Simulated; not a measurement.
# MnSi (P2_13): from the first guess to the electronic structure, part 2 of 2

Task: find the zero-pressure cell of MnSi (P2_13) and describe its electrons.

DFT PBE, scalar-relativistic, plane waves, PAW. The steps go on from the part before.

### Step 4. A single point with the electronic structure

The COD entry's cell or inner coordinates are ideal or old and differ from later refinements, so a difference from it is no clean test against experiment.

input.yaml reads:

```yaml
crystal:
  lattice:
    - [4.5181925599, 0.0, 0.0]
    - [0.0, 4.5181925599, 0.0]
    - [0.0, 0.0, 4.5181925599]
  atoms:
    - { symbol: Mn, position: [0.1363674735, 0.1363674735, 0.1363674735], spin: 1.1 }
    - { symbol: Mn, position: [0.3636325265, 0.8636325265, 0.6363674735], spin: 1.1 }
    - { symbol: Mn, position: [0.6363674735, 0.3636325265, 0.8636325265], spin: 1.1 }
    - { symbol: Mn, position: [0.8636325265, 0.6363674735, 0.3636325265], spin: 1.1 }
    - { symbol: Si, position: [0.8451638359, 0.8451638359, 0.8451638359] }
    - { symbol: Si, position: [0.6548361641, 0.1548361641, 0.3451638359] }
    - { symbol: Si, position: [0.3451638359, 0.6548361641, 0.1548361641] }
    - { symbol: Si, position: [0.1548361641, 0.3451638359, 0.6548361641] }
basis:
  ecutwfc: 420
  ecutrho_ratio: 4
kpoints:
  mp_grid: { grid: [8, 8, 8] }
  band_path:
    path:
      - [[0.0, 0.0, 0.0], [0.0, 0.5, 0.0], [0.5, 0.5, 0.0], [0.0, 0.0, 0.0], [0.5, 0.5, 0.5], [0.0, 0.5, 0.0]]
      - [[0.5, 0.5, 0.5], [0.5, 0.5, 0.0], [0.5, 0.0, 0.0]]
    npoints: 14
hamiltonian:
  xc: pbe
scf:
  occupations: { method: gaussian, width: 0.05 }
  lower_state_search: "off"
  n_extra_bands: 35
output:
  forces: true
  stress: true
  eigenvalues: true
  populations: true
  dos: { projected: true, de: 0.02, nscf_kmesh: { grid: [12, 12, 12] } }
  bader: true
magnetization:
  spin_polarized: true
checkpoint:
  read: start.run
  write: ck
  compress: false
  write_wavefunctions: false
  write_every: 100000
```

The run starts from a saved state of the same cell, the folder start.run.

Command:

```
$ dft run input.yaml --threads 4 --pin off --max-ram 10240MiB --backend cpu --events-out ev --progress --plain --runs-dir out
```

Standard output:

```text
Warning: checkpoint.read: spin seed differs: saved 0bb70342412f…, current dbc59de48047…; the loaded state replaces the seed-built initial guess (but the starting_ns of a DFT+U solve that opens without the state's occupation matrices), so the run may converge into the producing seed's basin, or, where the symmetry group that follows from this deck's starting moments and starting_ns does not hold the saved magnetisation, lose that magnetisation at its first build. Where atoms have moved since the state was saved, this difference can also decide whether moments are moved with them. A self-consistent run of this deck without the state starts from its starting moments and, under a DFT+U term, its starting_ns
Warning: RAYON_NUM_THREADS=4 ignored (pool sized by the plan → 4); use --threads N
scf.n_extra_bands = 35 over 38 filled bands (N_el = 76.0): the run solves 73 bands
Engine: dft, aarch64-unknown-linux-gnu
Pseudopotentials: kind: paw
Pseudopotential: Mn, paw, valence charge 15, recommended cutoff 420 eV (normal), Mn.paw
Pseudopotential: Si, paw, valence charge 4, recommended cutoff 420 eV (normal), Si.paw
Functional definition: PBE
  parameter kappa = 0.804
  parameter beta = 0.06672455060314922
  exchange = pbe_x(kappa = kappa, mu = beta*pi^2/3)
  correlation = pbe_c(beta = beta)
Crystal: 8 atoms, lattice volume = 92.235 Å³
Basis set: ecut = 420 eV, 1839 PW (Γ), exchange–correlation on 64×64×64 points (8 copies of the dense FFT grid, shifted against one another)
Bands: 73, of which v1, the nominal top of the filled ones, is band 38 counted from 1 (37 counted from 0)
Symmetry: 12 space group operations
Space group: P213 (ITA 198), of the structure as read, at distance tolerance 4.5e-5 Å
Magnetic group: BNS 198.9 (UNI 1511), of the structure as read, at distance tolerance 4.5e-5 Å
k-points: 45 of 512 (time reversal used)
Non-local potential: Mn, projectors of the file, l = 0: 3, l = 1: 2, l = 2: 3, l = 3: 1
Non-local potential: Si, projectors of the file, l = 0: 2, l = 1: 2, l = 2: 2
PAW form: soft (Blöchl's): semilocal exchange-correlation on the pseudo side does not see the compensation charge
PAW one-centre angular grid: Mn, 590 points (default); XC on 64 Gauss nodes
PAW one-centre angular grid: Si, 110 points (default); XC on 64 Gauss nodes
Initial density: read from a saved state, or passed on in memory by an earlier SCF of this step, an earlier step, the calling program or the single point that the run made first
Stability of the state it starts from, as read at its close in the collinear treatment: not read negative (Ritz values of 1 − χ₀K, real part plus size of imaginary part, from 0.20 to 0.58, by its mixing steps under the symmetry group of the SCF that read it); its run was given moments
Starting moments: Σ|m| = 4.4 μB on 4 of 8 sites; this step starts from the density that it was given
Initial wavefunctions: pseudopotential atomic-orbital guess
Functional: x = pbe(κ = 0.804, μ = 0.2195149727645171), c = pbe(β = 0.06672455060314922)
iter 1 solved again at ethr=3.82e-7 eV; its pass at ethr=3.10e-3 eV (dr2=2.91e-4 eV) is discarded
SCF iter   1: F=—  HF=-18142.297863 eV  |F-HF|=—  |Δ(HF+E_count)|=         —  Δρ=4.77e-7 (↑4.68e-7 ↓4.77e-7)  dr2=3.69e-10  dr2_m=1.91e-12  M=3.974 μB ∫|m|=4.588 μB  β_m=0.30  ethr=3.82e-7  ⟨swp⟩=5.0  Hψ=43576  notcnv=0
eigensolver tolerance schedule: the retry pair's looser diagonalisation over-reported the residual by 786528.18 of it (diagonalisation noise at an unbounded share of the residual, at the tolerance the schedule requests for it); recorded, not acted on — ethr = c·dr2/N_el stays at c = 1.0e-1
preconditioner: auto → Resta (q_TF=auto, 2.642 Å⁻¹)  ε∞=5.2  [insulator: Δε(μ)=0.055 eV  Ē_g=12.524 eV  σ=0.050 eV  W_gap=0.51  n_scr=26 (ndim 8)  ℏωp=25.6 eV  f_vac=0.000  D(μ)=2.59/eV (n_scr^D=18)  ε∞_Penn≈5.2]
spin=Collinear: Resta preconditioning applied to the charge; magnetization (m = ρ↑ − ρ↓) channel mixes plain (no charge-response kernel on spin).
SCF iter   2: F=—  HF=-18142.297857 eV  |F-HF|=—  |Δ(HF+E_count)|=   6.06e-6  Δρ=1.26e-7 (↑1.26e-7 ↓1.25e-7)  dr2=2.93e-11  dr2_m=1.60e-13  M=3.974 μB ∫|m|=4.588 μB  β_m=0.27  ethr=1.00e-12  ⟨swp⟩=8.9  Hψ=29088  notcnv=0
SCF iter   3: F=-18142.297857 eV  HF=-18142.297857 eV  |F-HF|=7.28e-12  |Δ(HF+E_count)|=  3.64e-12  Δρ=9.81e-8 (↑9.62e-8 ↓9.81e-8)  dr2=1.47e-11  dr2_m=8.18e-14  M=3.974 μB ∫|m|=4.588 μB  ethr=1.00e-12  ⟨swp⟩=1.0  Hψ=13546  notcnv=0
SCF 1 converged in 3 iterations: F = -18142.297857 eV  dr2 = 1.47e-11
NSCF: frozen V_eff on 100 k-points
NSCF: frozen V_eff on 119 k-points
SCF converged after 3 iterations
Magnetization: 3.9739 μB (39.9870 up, 36.0130 down)
Absolute magnetization: 4.5881 μB (∫|ρ↑−ρ↓|, with the PAW one-centre terms)
Spin contamination: 0.0685 ħ² per cell (⟨S²⟩ above its minimum at these occupations)
Per-site moments (μB) at R_I (Å): [(1.0004992167811437, 0.9400395199435693), (1.0004992167811444, 0.940039519943569), (1.0004992167811448, 0.940039519943569), (1.000499216781144, 0.940039519943569), (-0.03865046884252129, 0.9400395199435693), (-0.038650468842521574, 0.940039519943569), (-0.03865046884252125, 0.940039519943569), (-0.038650468842520956, 0.940039519943569)]
Free energy (F): -18142.297857 eV
Harris-Foulkes:  -18142.297857 eV  (|F-HF|=7.28e-12)
Internal energy: -18142.294617 eV  (E = F + TS)
E sigma→0 (E₀):  -18142.296237 eV
Entropy (-TS):   -0.003240 eV (-0.405 meV/atom)
Fermi energy:    16.065775 eV
--- Per-component energies (eV) ---
  E_band       = -718.420629
  E_kinetic    = 1419.937574
  E_local      = -8537.576064  (includes V_loc(G=0)·N_el)
  E_nonlocal   = 1051.966876
  E_hartree    = 3667.991752
  E_xc         = -692.359322
  E_vxc        = -792.020125  (∫ρ·V_xc dr)
  E_paw        = -7245.309874  (= ΣΔE_a)
  E_vpaw       = -1196.712461  (= ΣTr[D̂ρ^β])
  E_aug_tail   = -0.000012  (compensation charges beyond the density's cutoff)
  E_ewald      = -7806.945547
  E_smearing   = -0.003240  (= −TS)
  E_closure    = 0.000000  (closes the sum)
  Σ components = -18142.297857   (vs F -18142.297857, Δ=0.00e0)
--- Forces (eV/Å), atoms counted from 1 ---
  atom   1  Mn    -0.00001583    -0.00001583    -0.00001583
  atom   2  Mn     0.00001583     0.00001583    -0.00001583
  atom   3  Mn    -0.00001583     0.00001583     0.00001583
  atom   4  Mn     0.00001583    -0.00001583     0.00001583
  atom   5  Si    -0.00092298    -0.00092298    -0.00092298
  atom   6  Si     0.00092298     0.00092298    -0.00092298
  atom   7  Si    -0.00092298     0.00092298     0.00092298
  atom   8  Si     0.00092298    -0.00092298     0.00092298
  max |Σ_I F_I| component: 8.34e-17 eV/Å
--- Stress (GPa, compression-positive) ---
        0.001962       0.000000      -0.000000
        0.000000       0.001962       0.000000
       -0.000000      -0.000000       0.001962
  P = ⅓ Tr σ = 0.0020 GPa (0.020 kbar)
--- Band table (eV; the first three rows and the last of 90) ---
  k-point 0 ↑: bands = ["-63.4457", "-63.4191", "-63.4191", "-63.4191", "-32.3016", "-32.3016", "-32.3016", "-32.2271", "-32.2271", "-32.2214", "-32.2214", "-32.2214", "-32.1313", "-32.1313", "-32.1313", "-32.0698", "3.1721", "8.2310", "8.2310", "8.2310", "11.1499", "11.1499", "11.1499", "12.5107", "12.5107", "12.5107", "13.0398", "13.3328", "13.3328", "13.5999", "13.5999", "13.5999", "14.1387", "14.1387", "14.1387", "15.6890", "15.6890", "15.6890", "15.7529", "15.7529", "16.8465", "16.8465", "16.8465", "19.0646", "19.0646", "19.0646", "19.7991", "19.7991", "20.2514", "20.2514", "20.2514", "21.7385", "22.9577", "22.9577", "22.9577", "24.4000", "24.4000", "24.4000", "25.6745", "26.4625", "26.4975", "26.4975", "26.4975", "30.8158", "30.8158", "33.0461", "33.0461", "33.0461", "34.0506", "34.4360", "34.4360", "34.9901", "34.9901"]
  k-point 1 ↑: bands = ["-63.4449", "-63.4222", "-63.4189", "-63.4170", "-32.3132", "-32.3045", "-32.2873", "-32.2301", "-32.2300", "-32.2243", "-32.2209", "-32.2123", "-32.1334", "-32.1319", "-32.1275", "-32.0720", "3.2855", "7.5308", "8.2926", "8.7675", "10.6806", "11.2227", "11.6446", "11.9629", "12.2815", "13.0188", "13.1013", "13.3280", "13.4286", "13.5812", "13.6172", "13.6514", "13.9946", "14.1339", "14.3407", "15.5268", "15.5385", "15.7245", "15.7568", "15.9218", "16.6409", "16.8074", "17.1349", "18.6527", "18.8814", "19.1418", "19.3039", "19.9522", "20.4196", "20.5466", "20.5508", "22.0576", "22.2217", "23.3168", "23.5842", "23.8899", "23.9367", "24.5041", "25.5249", "26.3106", "27.1416", "27.3000", "27.5026", "29.8417", "30.8153", "32.2948", "32.7117", "32.8902", "33.5672", "34.3126", "34.3357", "34.9053", "35.1353"]
  k-point 2 ↑: bands = ["-63.4427", "-63.4261", "-63.4182", "-63.4160", "-32.3211", "-32.3113", "-32.2719", "-32.2363", "-32.2352", "-32.2225", "-32.2174", "-32.2053", "-32.1345", "-32.1332", "-32.1209", "-32.0783", "3.6211", "6.6674", "8.4729", "9.1932", "10.3523", "11.3654", "11.5211", "11.8874", "12.1447", "12.7991", "13.3913", "13.4857", "13.5595", "13.5817", "13.6835", "13.6998", "14.0647", "14.0822", "14.4514", "15.2347", "15.4387", "15.6358", "15.7758", "16.0543", "16.4591", "16.6940", "17.5845", "18.3537", "18.5569", "18.7517", "19.0950", "20.2206", "20.7070", "20.7878", "21.2198", "22.0294", "22.3795", "22.8847", "23.1214", "23.4326", "24.3412", "25.2681", "25.9414", "26.7328", "27.4079", "28.3596", "28.7642", "29.3192", "30.6457", "31.4648", "31.6941", "32.0997", "33.5174", "33.6586", "34.1388", "34.4376", "34.6207"]
  k-point 44 ↓: bands = ["-62.2840", "-62.2840", "-62.2840", "-62.2840", "-31.2673", "-31.2673", "-31.2673", "-31.2673", "-31.0539", "-31.0539", "-31.0539", "-31.0539", "-30.9533", "-30.9533", "-30.9533", "-30.9533", "7.1201", "7.1201", "7.1201", "7.1201", "9.9111", "9.9111", "9.9111", "9.9111", "13.9099", "13.9099", "13.9099", "13.9099", "14.1793", "14.1793", "14.1793", "14.1793", "16.1392", "16.1392", "16.1392", "16.1392", "16.3134", "16.3134", "16.3134", "16.3134", "17.3509", "17.3509", "17.3509", "17.3509", "21.4495", "21.4495", "21.4495", "21.4495", "22.2931", "22.2931", "22.2931", "22.2931", "24.3336", "24.3336", "24.3336", "24.3336", "26.2514", "26.2514", "26.2514", "26.2514", "26.6269", "26.6269", "26.6269", "26.6269", "30.0825", "30.0825", "30.0825", "30.0825", "33.7974", "33.7974", "33.7974", "33.7974", "34.5021"]
--- Löwdin populations: 8 sites ---
  site symbol       q [e]    m [muB]
     0     Mn     14.6789     1.0912
     1     Mn     14.6789     1.0912
     2     Mn     14.6789     1.0912
     3     Mn     14.6789     1.0912
     4     Si      4.0846    -0.0966
     5     Si      4.0846    -0.0966
     6     Si      4.0846    -0.0966
     7     Si      4.0846    -0.0966
  spilling = 0.012450 (of n_electrons = 76.000000)
--- Bader charges: 8 sites ---
  site symbol  charge [e]  shift [e]    m [muB]
     0     Mn      0.0357     0.0027     1.0590
     1     Mn      0.0357     0.0027     1.0590
     2     Mn      0.0357     0.0027     1.0590
     3     Mn      0.0357     0.0027     1.0590
     4     Si     -0.0357     0.0027    -0.0655
     5     Si     -0.0357     0.0027    -0.0655
     6     Si     -0.0357     0.0027    -0.0655
     7     Si     -0.0357     0.0027    -0.0655
  estimated error of the sums over rays = 7.7e-4 e
```

Run time: 1.7 min. Hardware: 4 threads of Arm Neoverse V2, shared host; peak memory 1.2 GiB.

Result: volume 11.529 Å³/atom, pressure 0.00 GPa, no gap, moments in the atoms' spheres Mn 1.00 μB.

Levels next to the Fermi level at the named points, in eV from the Fermi level:

```csv
point,filled,empty
Γ ↑,-0.38 -0.31 -0.31,0.78 0.78 0.78
X ↑,-0.62 -0.12 -0.12,0.31 0.31 1.84
M ↑,-1.05 -0.58 -0.58,0.77 0.77 1.32
R ↑,-0.70 -0.70 -0.70,0.62 0.62 0.62
X1 ↑,-0.62 -0.12 -0.12,0.31 0.31 1.84
Γ ↓,-1.42 -1.42 -1.42,0.68 0.68 0.68
X ↓,-1.20 -0.41 -0.41,0.61 0.61 0.91
M ↓,-0.51 -0.26 -0.26,0.62 0.62 1.47
R ↓,-1.89 -1.89 -1.89,0.07 0.07 0.07
X1 ↓,-1.20 -0.41 -0.41,0.61 0.61 0.91
```

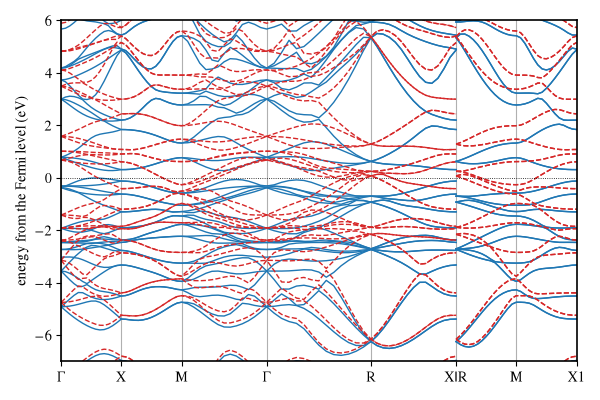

Bands along the path; spin up solid blue, spin down dashed red. Levels are joined in order of energy over 14 intervals a leg, so crossings can look like kinks. Deeper bands lie below the window.

States per cell in windows of 1 eV (zero at the Fermi level), total and by projection:

```
from  to    up  down  Mn 3d  Si 3p  Si 3s
  -7  -6  0.68  0.67   0.29   0.57   0.37
  -6  -5  1.49  1.24   0.74   1.56   0.20
  -5  -4  1.82  1.59   1.17   1.78   0.21
  -4  -3  2.52  1.88   2.28   1.71   0.21
  -3  -2  5.53  3.03   6.01   1.86   0.21
  -2  -1  3.68  4.89   6.80   1.21   0.10
  -1   0  4.54  2.89   6.64   0.47   0.07
   0   1  2.06  4.10   5.56   0.37   0.06
   1   2  1.44  2.35   3.03   0.54   0.12
   2   3  1.79  1.59   1.89   0.84   0.48
   3   4  2.05  2.33   1.72   1.38   0.81
   4   5  2.00  2.29   1.06   1.71   0.52
   5   6  1.89  2.17   0.65   1.79   0.30
```

Below -7 eV the file holds 4.8 more states, down to its end at -10 eV.

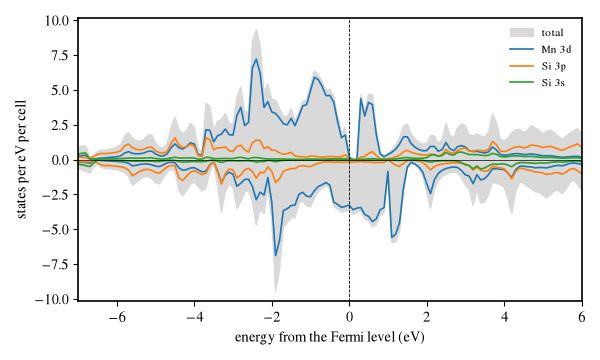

Total and projected density of states, spin up above the axis and spin down below, in bins of 0.1 eV; the range shown is -7 to 6 eV.

The projection uses the shells of the potentials' files: it has no valence p orbitals on Mn, so such weight is missing from the shares.

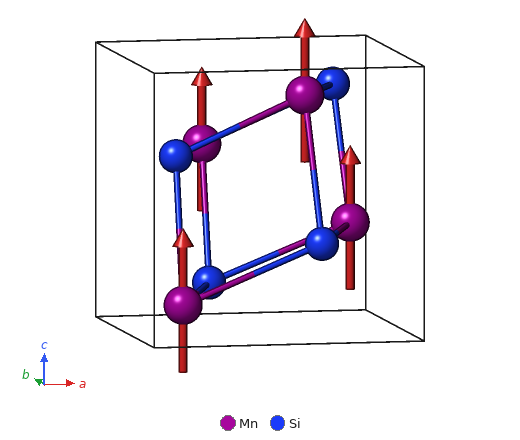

Spin moments on the atoms; the longest arrow is 1.00 μB, and the direction is arbitrary without spin–orbit coupling.

### Step 5. Summary of results

What follows sums up all 2 parts. Changes of volume or cell count from the first structure of part 1.

```
                 quantity                                                                      value
              space group                                                            P2_13 (No. 198)
        conventional cell  a = 4.518 Å, b = 4.518 Å, c = 4.518 Å, α = 90.00°, β = 90.00°, γ = 90.00°
                   volume                                                             11.529 Å³/atom
                 pressure                                                                   0.00 GPa
                      gap                                                               none (metal)
states at the Fermi level    about 6.4 (mean within 0.5 eV; 3.4 at the level itself) per eV per cell
  spin moments in spheres                                                                 Mn 1.00 μB
            Bader charges                                                       Mn +0.04; Si -0.04 e
```

In words: Over the one relaxation shown the cell moved from 11.76 to 11.53 Å³/atom, a change of -2.0 %, where the pressure is zero within 0.01 GPa. Only this one magnetic order is considered here. There is no gap at this level of theory; the largest share of the states at the Fermi level is Mn 3d (92 % of the projected weight). The Bader charges are near zero. A measured lattice constant a of MnSi is 4.556 Å (300 K; quoted in “Strain in epitaxial MnSi films on Si(111) in the thick film limit studied by polarization-dependent extended x-ray absorption fine structure”, 2016, arxiv:1611.07736); the calculated 4.518 Å misses it by -0.8 %. 2 values of this kind are on record (4.556 to 4.558 Å); this one was drawn at random among those near their median. The calculation is for 0 K without zero-point motion.
